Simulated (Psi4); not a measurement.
# BF3 (SMILES FB(F)F) at PBE/aug-cc-pVDZ

What is the vertical electron affinity of BF3 at PBE/aug-cc-pVDZ? 

The results are computed with Psi4 1.11.

1 further run of the same task is left out (set aside as unsound or not needed).

**Experimental background.**

Boron trifluoride is a planar molecule of $D_{3h}$ symmetry. A compiled B–F distance, obtained from electron diffraction and infrared data, is $1.313$ Å [8].

Compiled vibrational fundamentals for the isotopologue $^{10}$BF$_3$ are $888\ \mathrm{cm^{-1}}$ for $\nu_1$ ($A_1'$), $718\ \mathrm{cm^{-1}}$ for $\nu_2$ ($A_2''$), $1505\ \mathrm{cm^{-1}}$ for $\nu_3$ ($E'$) and $482\ \mathrm{cm^{-1}}$ for $\nu_4$ ($E'$) [6]. In absolute terms the boron mass matters most for $\nu_3$, which lies some $50\ \mathrm{cm^{-1}}$ lower in the more abundant $^{11}$BF$_3$, whereas $\nu_1$ leaves the boron atom at rest and is almost unaffected. Compared with a static calculation, vibrational averaging lengthens the bond by a few thousandths of an ångström, and anharmonicity places the fundamentals about 1–2 % below the harmonic wavenumbers.

The compiled enthalpy of formation of the gas from the elements is $-271.082\ \mathrm{kcal\,mol^{-1}}$ at 0 K [1] and $-1135.95 \pm 0.8\ \mathrm{kJ\,mol^{-1}}$ at 298.15 K [2]. The standard molar entropy of the gas at 298.15 K is given as $254.12\ \mathrm{J\,mol^{-1}\,K^{-1}}$ [5].

Compiled ionisation energies from ultraviolet photoelectron spectroscopy cover four bands. The first, assigned to $1a_2'$, has an adiabatic energy of $15.57 \pm 0.02$ eV and a vertical energy of $15.95 \pm 0.02$ eV [4]. In the same order, the values are $16.30 \pm 0.01$ and $16.67 \pm 0.01$ eV for $1e''$, $16.92 \pm 0.01$ and $17.14 \pm 0.01$ eV for $3e'$, and $18.98 \pm 0.01$ and $19.13 \pm 0.02$ eV for $1a_2''$ [4]. The assignment of the first three bands is disputed: another study gives them to $3e'$, $1a_2'$ and $1e''$, in that order [4]. The gap between adiabatic and vertical energies narrows from $0.38$ eV in the first band to $0.15$ eV in the last.

Vacuum-ultraviolet absorption was measured with synchrotron radiation on gas enriched in $^{10}$B, at pressures up to 101 kPa; the uncertainty of $\pm 0.25$ nm on each peak reflects the spectrometer resolution [3]. The absorption in this range is very weak. Peaks occur at $137.88$, $139.41$ and $140.76$ nm in one band, and at $154.56$, $157.37$ and $159.95$ nm in a second [3]. A third band has peaks at $193.97$, $195.59$, $197.04$, $198.62$, $200.16$, $201.70$ and $203.37$ nm, tentatively read as a vibrational series of a transition that changes the molecular symmetry [3]. Neighbouring peaks in this band are about $0.05$ eV apart; if the reading is right, they mark vibronic levels, and no single one gives the vertical excitation energy. At shorter wavelengths, earlier work quoted in the same paper found its longest-wavelength distinctive feature at 95 nm, with a peak cross section of 45 Mb [3].

The compiled average dipole polarizability of the ground state is $3.31 \times 10^{-24}\ \mathrm{cm^3}$ [7]. This is well above the usual electronic polarizability, about $2.4 \times 10^{-24}\ \mathrm{cm^3}$, and is unsuited to comparison with a purely electronic result.

Compiled nuclear magnetic resonance data give a $^{19}$F shift of $-131$ ppm relative to CFCl$_3$, a $^{11}$B shift of $10$ ppm relative to Et$_2$O·BF$_3$, and a one-bond $^{11}$B–$^{19}$F coupling of $15$ Hz [9].

Sources

[1] a printed reference work, on thermochemical data of barium, beryllium, bismuth, boron compounds
[2] a printed reference work, on standard thermochemical values of elements and compounds
[3] "High-resolution, vacuum-ultraviolet absorption spectrum of boron trifluoride" (2014, arXiv:1410.4737)
[4] a printed reference work, on ultraviolet photoelectron ionization energies of small molecules
[5] a printed reference work, on thermodynamic functions of common elements and compounds
[6] a printed reference work, on vibrational frequencies of planar XY3 molecules and ions
[7] a printed reference work, on average electric dipole polarizabilities of molecules
[8] a printed reference work, on gas-phase structures of small inorganic molecules
[9] a printed reference work, on NMR chemical shifts and coupling constants of heteronuclei

This is context; the session makes no direct comparison.

## (1) The system as given

BF3 has 4 atoms, charge 0, and is taken as a singlet. SMILES: `FB(F)F`. The shape is that of a PBE0-D4/def2-TZVP optimisation.

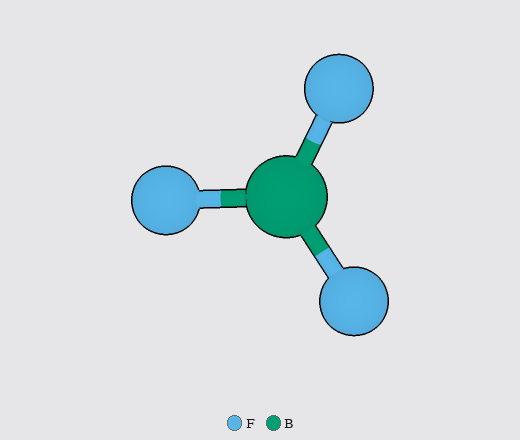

The structure, seen from a chosen angle (fluorine blue, boron teal).

## (2) Energy and gradient at PBE/aug-cc-pVDZ

bf3.py reads:

```python
import psi4

psi4.set_memory(2200000000)
psi4.set_num_threads(1)
psi4.core.set_output_file('bf3.out', False)

m = psi4.geometry("""
F      0.543870     0.210740     1.174280
B      0.000020     0.000000     0.000010
F     -0.265170    -1.223510    -0.389620
F     -0.278730     1.012770    -0.784660
units angstrom
symmetry c1
""")

psi4.set_options({
    'basis': 'aug-cc-pVDZ',
    'reference': 'rks',
    'puream': True,
    'e_convergence': 1e-09,
    'd_convergence': 1e-08,
    'scf_type': 'pk',
    'dft_radial_points': 99,
    'dft_spherical_points': 590,
})

result, w = psi4.gradient("pbe", return_wfn=True)
print('gradient / Eh bohr^-1')
print(result.np.round(6))
print(f'energy = {w.energy():.10f} Eh')
```

The run is started by

```
$ python bf3.py
```

bf3.out:

```text
[...]
  Running in c1 symmetry.
[...]
  Nuclear repulsion =  111.109146270774374
[...]
  Multiplicity = 1
[...]
  Nalpha       = 16
  Nbeta        = 16
[...]
    Number of basis functions: 92
[...]
   @RKS iter   1:  -324.15099404968947   -3.25229e-01   6.65144e-03 DIIS/ADIIS
[...]
   @RKS iter   9:  -324.26926673389505   -1.36424e-11   4.25976e-10 DIIS
[...]
    Orbital Energies [Eh]
    ---------------------
    Doubly Occupied:
       1A    -24.323880     2A    -24.323814     3A    -24.323810
       4A     -6.680642     5A     -1.182647     6A     -1.144981
       7A     -1.144973     8A     -0.553082     9A     -0.517601
      10A     -0.517597    11A     -0.479539    12A     -0.411556
      13A     -0.411554    14A     -0.405090    15A     -0.405084
      16A     -0.370083
[...]
  @RKS Final Energy:  -324.26926673389505
   => Energetics <=
    Nuclear Repulsion Energy =            111.1091462707743744
    One-Electron Energy =                -671.2724263079837783
    Two-Electron Energy =                 271.0744206783817845
    DFT Exchange-Correlation Energy =     -35.1804073750673822
    Empirical Dispersion Energy =           0.0000000000000000
    VV10 Nonlocal Energy =                  0.0000000000000000
    Total Energy =                       -324.2692667338950514
[...]
 Multipole Moments:
 ------------------------------------------------------------------------------------
     Multipole            Electronic (a.u.)      Nuclear  (a.u.)        Total (a.u.)
 ------------------------------------------------------------------------------------
 L = 1.  Multiply by 2.5417464519 to convert [e a0] to [Debye]
 Dipole X            :          0.0000653           -0.0000102            0.0000551
 Dipole Y            :          0.0000023            0.0000000            0.0000023
 Dipole Z            :          0.0000372           -0.0000034            0.0000337
 Magnitude           :                                                    0.0000647
[...]
  -Total Gradient:
     Atom            X                  Y                   Z
    ------   -----------------  -----------------  -----------------
       1       -0.010985358341    -0.004256892994    -0.023713138023
       2        0.000009928759     0.000001168986     0.000006665995
       3        0.005360071297     0.024703015544     0.007885869903
       4        0.005615168658    -0.020461176540     0.015822465485
[...]
```

The script printed:

```text
gradient / Eh bohr^-1
[[-1.0985e-02 -4.2570e-03 -2.3713e-02]
 [ 1.0000e-05  1.0000e-06  7.0000e-06]
 [ 5.3600e-03  2.4703e-02  7.8860e-03]
 [ 5.6150e-03 -2.0461e-02  1.5822e-02]]
energy = -324.2692667339 Eh
```

Wall time 34 s (1 thread of Intel Xeon at 2.50GHz (Skylake/Cascade Lake), shared host); peak memory 0.93 GiB.

## (3) The doublet anion

bf3.dat reads:

```
memory 2200 MB

molecule {
  -1 2
  F      0.543870     0.210740     1.174280
  B      0.000020     0.000000     0.000010
  F     -0.265170    -1.223510    -0.389620
  F     -0.278730     1.012770    -0.784660
  symmetry c1
  no_reorient
  no_com
}

set {
  basis aug-cc-pVDZ
  reference uks
  puream true
  e_convergence 1e-09
  d_convergence 1e-08
  scf_type pk
  dft_radial_points 99
  dft_spherical_points 590
  maxiter 100
}

e, wfn = gradient("pbe", return_wfn=True)
oeprop(wfn, "DIPOLE", "MAYER_INDICES", "QUADRUPOLE", title="PBE")
```

The run is started by

```
$ psi4 -i bf3.dat -o bf3.out -n 1
```

bf3.out:

```text
[...]
  Running in c1 symmetry.
[...]
  Nuclear repulsion =  111.109146270774374
[...]
  Multiplicity = 2
[...]
  Nalpha       = 17
  Nbeta        = 16
[...]
    Number of basis functions: 92
[...]
   @UKS iter   1:  -323.90488645873853   -7.91215e-02   8.51184e-03 DIIS/ADIIS
[...]
   @UKS iter  12:  -324.24193950689869   -1.07661e-10   2.14311e-09 DIIS
[...]
   @S^2 Observed:                7.501357874E-01
[...]
    Orbital Energies [Eh]
    ---------------------
    Alpha Occupied:
       1A    -24.148355     2A    -24.148289     3A    -24.148286
       4A     -6.502478     5A     -1.006905     6A     -0.969534
       7A     -0.969527     8A     -0.379854     9A     -0.344005
      10A     -0.344001    11A     -0.304935    12A     -0.238093
      13A     -0.238090    14A     -0.230592    15A     -0.230588
      16A     -0.196304    17A      0.085128
    Alpha Virtual:
      18A      0.097780    19A      0.104641    20A      0.104641
      21A      0.160144    22A      0.222551    23A      0.241739
      24A      0.241740    25A      0.294976    26A      0.294979
[...]
  @UKS Final Energy:  -324.24193950689869
   => Energetics <=
    Nuclear Repulsion Energy =            111.1091462707743744
    One-Electron Energy =                -676.8352388418255714
    Two-Electron Energy =                 276.7674406504974627
    DFT Exchange-Correlation Energy =     -35.2832875863449829
    Empirical Dispersion Energy =           0.0000000000000000
    VV10 Nonlocal Energy =                  0.0000000000000000
    Total Energy =                       -324.2419395068986887
[...]
  -Total Gradient:
     Atom            X                  Y                   Z
    ------   -----------------  -----------------  -----------------
       1       -0.014528896925    -0.005631261789    -0.031371308438
       2        0.000000147599     0.000001690762     0.000007666768
       3        0.007092579152     0.032681176608     0.010426585849
       4        0.007435891981    -0.027065502611     0.020938724335
[...]
 Multipole Moments:
 ------------------------------------------------------------------------------------
     Multipole            Electronic (a.u.)      Nuclear  (a.u.)        Total (a.u.)
 ------------------------------------------------------------------------------------
 L = 1.  Multiply by 2.5417464519 to convert [e a0] to [Debye]
 Dipole X            :         -0.0001106           -0.0003213           -0.0004318
 Dipole Y            :          0.0000168            0.0000000            0.0000168
 Dipole Z            :         -0.0001615            0.0000945           -0.0000670
 Magnitude           :                                                    0.0004373
 L = 2.  Multiply by 1.3450342976 to convert [e a0^2] to [Debye ang]
 Quadrupole XX       :        -42.4044317           14.2635510          -28.1408807
 Quadrupole XY       :         -5.1142317            5.0383274           -0.0759043
[...]
```

It took 49 s on 1 thread of Intel Xeon at 2.50GHz (Skylake/Cascade Lake), shared host; peak memory 0.93 GiB.

## (4) Results

Level: PBE/aug-cc-pVDZ.

| quantity | value |
| --- | --- |
| singlet BF3: total energy | -324.26927 Eh |
| singlet BF3: dipole moment | 0.00 D |
| singlet BF3: HOMO energy | -10.07 eV |
| singlet BF3: LUMO energy | -0.81 eV |
| singlet BF3: HOMO–LUMO gap | 9.26 eV |
| singlet BF3: largest force on an atom | 1.362 eV/Å |
| doublet anion: total energy | -324.24194 Eh |
| doublet anion: HOMO energy (highest over α and β) | 2.32 eV |
| doublet anion: LUMO energy (lowest over α and β) | 2.66 eV |
| doublet anion: ⟨S²⟩ | 0.750 |
| doublet anion: largest force on an atom | 1.801 eV/Å |
| vertical electron affinity (to the doublet anion) | -0.744 eV |

In words: The anion lies 0.74 eV (17.1 kcal/mol) above the neutral: the electron isn't bound at this level, and such a value depends on the basis. The largest force (singlet BF3) is 1.36 eV/Å: the shape isn't a stationary point for this species at this level. The HOMO (doublet anion) lies at positive energy, 2.32 eV, as semi-local functionals often give for anions; only total energies tell whether the electron is bound.
